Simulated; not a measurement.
# SrO: elastic constants

The task, for SrO: tighten the relaxation for response calculations and get the elastic tensor.

The COD entry's cell or inner coordinates are ideal or old and differ from later refinements, so a difference from it is no clean test against experiment.

Method: DFT r2SCAN, scalar-relativistic, plane waves, PAW.

1 further run of the same task is left out (set aside as unsound or not needed).

**Measured values to compare with.**

A printed reference work, data compilation reports, for a bulk crystal of SrO at 298.15 K: lattice constant a 5.1602 Å.

The runs below are set against these values where they give the same quantity.

## (1) Starting point

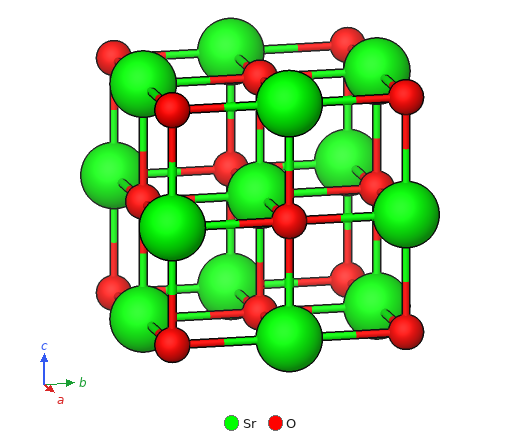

The starting structure, seen slightly off an axis (strontium green, oxygen red). Atoms on the faces are drawn again on the opposite ones. The cell drawn here is the conventional one.

As a file:

```
Sr O
1.0
     0.00000    2.58031    2.58031
     2.58031    0.00000    2.58031
     2.58031    2.58031    0.00000
Sr O
1 1
Direct
  0.50000 0.50000 0.50000
  0.00000 0.00000 0.00000
```

This cell was relaxed beforehand with the same method: volume 17.18 Å³/atom, gap on the mesh 3.80 eV.

## (2) Relaxing to 0.001 eV/Å

Response functions are second derivatives at a minimum, so forces and stress are first brought close to zero on the mesh and occupations that the response runs use.

input.yaml reads:

```yaml
crystal:
  lattice:
    - [0.0, 2.5803128213, 2.5803128213]
    - [2.5803128213, 0.0, 2.5803128213]
    - [2.5803128213, 2.5803128213, 0.0]
  atoms:
    - { symbol: Sr, position: [0.5, 0.5, 0.5] }
    - { symbol: O, position: [0.0, 0.0, 0.0] }
basis:
  ecutwfc: 500
kpoints:
  mp_grid: { grid: [8, 8, 8] }
hamiltonian:
  xc: r2scan
scf:
  occupations: { method: fixed }
output:
  forces: true
  stress: true
  eigenvalues: true
relax:
  adjacent_minimum: "off"
  f_tol: 0.001
  max_steps: 60
  cell: { stress_tol: 0.01 }
```

Launch:

```sh
> dft run input.yaml --threads 1 --pin off --max-ram 2560MiB --backend cpu --events-out ev --progress --plain --runs-dir out
```

What it wrote, cut to the lines that bear on the results:

```text
Warning: RAYON_NUM_THREADS=1 ignored (pool sized by the plan → 1); use --threads N
[...]
Pseudopotentials: kind: paw
Pseudopotential: Sr, paw, valence charge 10, recommended cutoff 500 eV (meta_gga), Sr.paw
Pseudopotential: O, paw, valence charge 6, recommended cutoff 500 eV (meta_gga), O.paw
Functional definition: r2SCAN
[...]
Crystal: 2 atoms, lattice volume = 34.360 Å³
Basis set: ecut = 500 eV, 893 PW (Γ), exchange–correlation on 108×108×108 points (64 copies of the dense FFT grid, shifted against one another)
Bands: 12, of which v1, the nominal top of the filled ones, is band 8 counted from 1 (7 counted from 0)
Symmetry: 48 space group operations
Space group: Fm-3m (ITA 225), of the structure as read, at distance tolerance 3.3e-5 Å
k-points: 29 of 512
[...]
SCF iter   1: F=—  HF=-4126.975898 eV  |F-HF|=—  |Δ(HF+E_count)|=         —  Δρ=8.32e-3  dr2=3.20e-2  dr2_τ=5.58e-2  ethr=1.77e-3  ⟨swp⟩=5.8  Hψ=2210  notcnv=0  defer=49
[...]
relax step   1: F+E_penalty+E_count = -4127.05531833 eV  Δ(F+E_penalty+E_count) = +0.000e0 eV  max|allowed force component| = 8.447e-30 eV/Å  Δτ_max = 0.0000 Å  P = -0.043 GPa  Ω = 34.360 Å³  (7 SCF iters, dr2 threshold 1.00e-7 eV, accepted)
[...]
relax step   3: F+E_penalty+E_count = -4127.05532442 eV  Δ(F+E_penalty+E_count) = -6.089e-6 eV  max|allowed force component| = 2.643e-29 eV/Å  Δτ_max = 0.0000 Å  P = +0.000 GPa  Ω = 34.344 Å³  energy of the carried Pulay correction = +4.000e-6 eV  (6 SCF iters, accepted)
[...]
relax step   4: F+E_penalty+E_count = -4127.05532442 eV  Δ(F+E_penalty+E_count) = +0.000e0 eV  max|allowed force component| = 2.603e-29 eV/Å  Δτ_max = 0.0000 Å  P = +0.000 GPa  Ω = 34.344 Å³  stress off target by 1.13e-6 GPa  SCF on the basis re-selected at this cell (its energy is not [...]
SCF converged after 9 iterations
Free energy (F): -4127.055324 eV
[...]
E sigma→0 (E₀):  -4127.055324 eV
Fermi energy:    7.494965 eV
[...]
--- Forces (eV/Å), atoms counted from 1 ---
  atom   1  Sr     0.00000000     0.00000000    -0.00000000
  atom   2  O     -0.00000000     0.00000000    -0.00000000
[...]
--- Stress (GPa, compression-positive) ---
        0.000001      -0.000000      -0.000000
       -0.000000       0.000001      -0.000000
       -0.000000      -0.000000       0.000001
  P = ⅓ Tr σ = 0.0000 GPa (0.000 kbar)
--- Band table (eV; the first three rows and the last of 29) ---
  k-point 0: bands = ["-25.8809", "-8.4992", "-6.9122", "-6.9122", "-6.9122", "7.4950", "7.4950", "7.4950", "12.0844", "14.3098", "14.3098", "14.3098"]
[...]
--- Relaxed structure (3 steps of the walk, 2 accepted, 1 SCFs on fresh bases) ---
  F+E_penalty+E_count = -4127.05532442 eV   max|allowed force component| = 2.603e-29 eV/Å   (the final SCF, on the basis selected at the relaxed cell)
  cell:  # Å, volume = 34.3438 Å³
    - [-6.114446439474708e-34, 2.579919659286577, 2.579919659286577]
    - [2.579919659286577, 3.311991821382133e-34, 2.579919659286577]
    - [2.579919659286577, 2.579919659286577, 1.2738430082238973e-34]
  atoms:
    - { symbol: Sr, position: [0.49999999999999994, 0.49999999999999994, 0.49999999999999994] }
    - { symbol: O, position: [3.111356260988606e-47, -2.333517195741455e-47, -3.323494187874193e-47] }
```

Run time: 3.1 s. Hardware: 1 thread of AMD EPYC 9R45 (Zen 5), shared host; peak memory 0.43 GiB.

The steps of the relaxation:

| step | E - E(step 1) (eV/cell) | largest force component (eV/Å) | pressure (GPa) | volume (Å³) |
| --- | --- | --- | --- | --- |
| 1 | 0.0000 | 0.0000 | -0.04 | 34.36 |
| 2 | 0.0000 | 0.0000 | 0.04 | 34.33 |
| 3 | 0.0000 | 0.0000 | 0.00 | 34.34 |
| 4 | 0.0000 | 0.0000 | 0.00 | 34.34 |

Step 1 is the start. Step 4 repeats the geometry before it on a plane-wave basis chosen anew for that cell, so its energy need not be comparable with the rows above. Step 2 was tried and not accepted.

Lengths and angles in the start's conventional setting:

|  | before | after | change |
| --- | --- | --- | --- |
| a (Å) | 5.161 | 5.160 | 0.0 % |
| b (Å) | 5.161 | 5.160 | 0.0 % |
| c (Å) | 5.161 | 5.160 | 0.0 % |
| volume (Å³/atom) | 17.18 | 17.17 | 0.0 % |
| shortest distance (Å) | 2.580 | 2.580 | 0.0 % |
| space group (0.01 Å) | Fm-3m | Fm-3m | same |

The run keeps the 48 symmetry operations of the start, so it could not have lowered the symmetry.

## (3) Elastic constants, atoms relaxed

input.yaml reads:

```yaml
crystal:
  lattice:
    - [0.0, 2.5799196593, 2.5799196593]
    - [2.5799196593, 0.0, 2.5799196593]
    - [2.5799196593, 2.5799196593, 0.0]
  atoms:
    - { symbol: Sr, position: [0.5, 0.5, 0.5] }
    - { symbol: O, position: [0.0, 0.0, 0.0] }
basis:
  ecutwfc: 500
kpoints:
  mp_grid: { grid: [8, 8, 8] }
hamiltonian:
  xc: r2scan
scf:
  occupations: { method: fixed }
output:
  forces: true
  stress: true
  eigenvalues: true
elastic:
  mode: relaxed_ion
  stencil: two_point
```

Launch:

```sh
> dft run input.yaml --threads 1 --pin off --max-ram 2560MiB --backend cpu --events-out ev --progress --plain --runs-dir out
```

What it wrote, cut to the lines that bear on the results:

```text
Warning: RAYON_NUM_THREADS=1 ignored (pool sized by the plan → 1); use --threads N
[...]
Pseudopotentials: kind: paw
Pseudopotential: Sr, paw, valence charge 10, recommended cutoff 500 eV (meta_gga), Sr.paw
Pseudopotential: O, paw, valence charge 6, recommended cutoff 500 eV (meta_gga), O.paw
Functional definition: r2SCAN
[...]
Crystal: 2 atoms, lattice volume = 34.344 Å³
Basis set: ecut = 500 eV, 893 PW (Γ), exchange–correlation on 108×108×108 points (64 copies of the dense FFT grid, shifted against one another)
Bands: 12, of which v1, the nominal top of the filled ones, is band 8 counted from 1 (7 counted from 0)
Symmetry: 48 space group operations
Space group: Fm-3m (ITA 225), of the structure as read, at distance tolerance 3.3e-5 Å
k-points: 29 of 512
[...]
  moduli (Voigt/Reuss/Hill, GPa): K = 93.60/93.60/93.60   G = 60.11/59.57/59.84   E = 147.98   ν = 0.237
  mechanically stable: yes (min eigenvalue of sym C = 55.39 GPa)
  strain η (Voigt 11):  stress-route row diagonal C_11 = 183.19 GPa, energy-path curvature d²(F+E_count+ΔE)/dδ²/Ω₀ = 183.15 GPa
         δ    σ_11 (GPa)             F (eV)   n_scf  n_hpsi   n_pw
    -2.000e-3      -0.3710       -4127.0552462       8   15328    893   relax 0 steps, max|allowed force component| 3.94e-30 eV/Å
     2.000e-3       0.3617       -4127.0552455       6   12466    893   relax 0 steps, max|allowed force component| 2.56e-30 eV/Å
  strain η (Voigt 23):  stress-route row diagonal C_44 = 55.39 GPa, energy-path curvature d²(F+E_count+ΔE)/dδ²/Ω₀ = 55.41 GPa
         δ    σ_23 (GPa)             F (eV)   n_scf  n_hpsi   n_pw
    -2.000e-3      -0.1108       -4127.0552992       8   25069    893   relax 0 steps, max|allowed force component| 1.58e-30 eV/Å
     2.000e-3       0.1108       -4127.0552992       5   18639    893   relax 0 steps, max|allowed force component| 1.03e-29 eV/Å
```

It took 6.8 s on 1 thread of AMD EPYC 9R45 (Zen 5), shared host; peak memory 0.49 GiB.

Derived from the tensor and the density, 5.010 g/cm³, with v_l = √((B+4G/3)/ρ), v_t = √(G/ρ), v_m = [(2/v_t³+1/v_l³)/3]^(−1/3) and Θ = (ħ/k_B)·v_m·(6π²n/V)^(1/3):

| quantity | value |
| --- | --- |
| bulk modulus B | 93.6 GPa |
| shear modulus G | 59.8 GPa |
| B/G | 1.56 |
| universal anisotropy index | 0.04 |
| sound speeds v_l, v_t | 5883, 3456 m/s |
| Debye temperature Θ | 442 K |

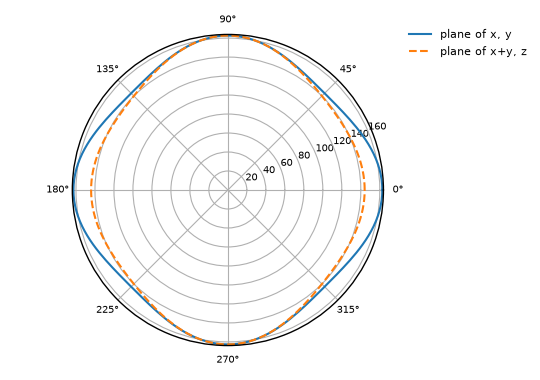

Young's modulus (GPa, as the radius) by direction in planes through the Cartesian axes; the angle runs from the first direction named to the second, and planes that repeat another are left out.

## (4) Outcome

| quantity | value |
| --- | --- |
| C11, C12, C44 (relaxed-ion) | 183, 49, 55 GPa |
| B, G, E (Hill) (relaxed-ion) | 94, 60, 148 GPa |
| Poisson ratio (relaxed-ion) | 0.24 |
| Debye temperature | 442 K |

In words: The tensor is positive definite (least eigenvalue 55 GPa), so the crystal resists every homogeneous strain. By Pugh's rule of thumb B/G = 1.56 (under 1.75) points to a brittle solid; Young's modulus ranges from about 139 to 163 GPa with direction. Against the measured lattice constant a of SrO, 5.1602 Å (298.15 K; a printed reference work, data compilation), the calculated 5.160 Å is off by 0.0 %. That is the cell relaxed with r2SCAN. The calculation is for a static lattice.
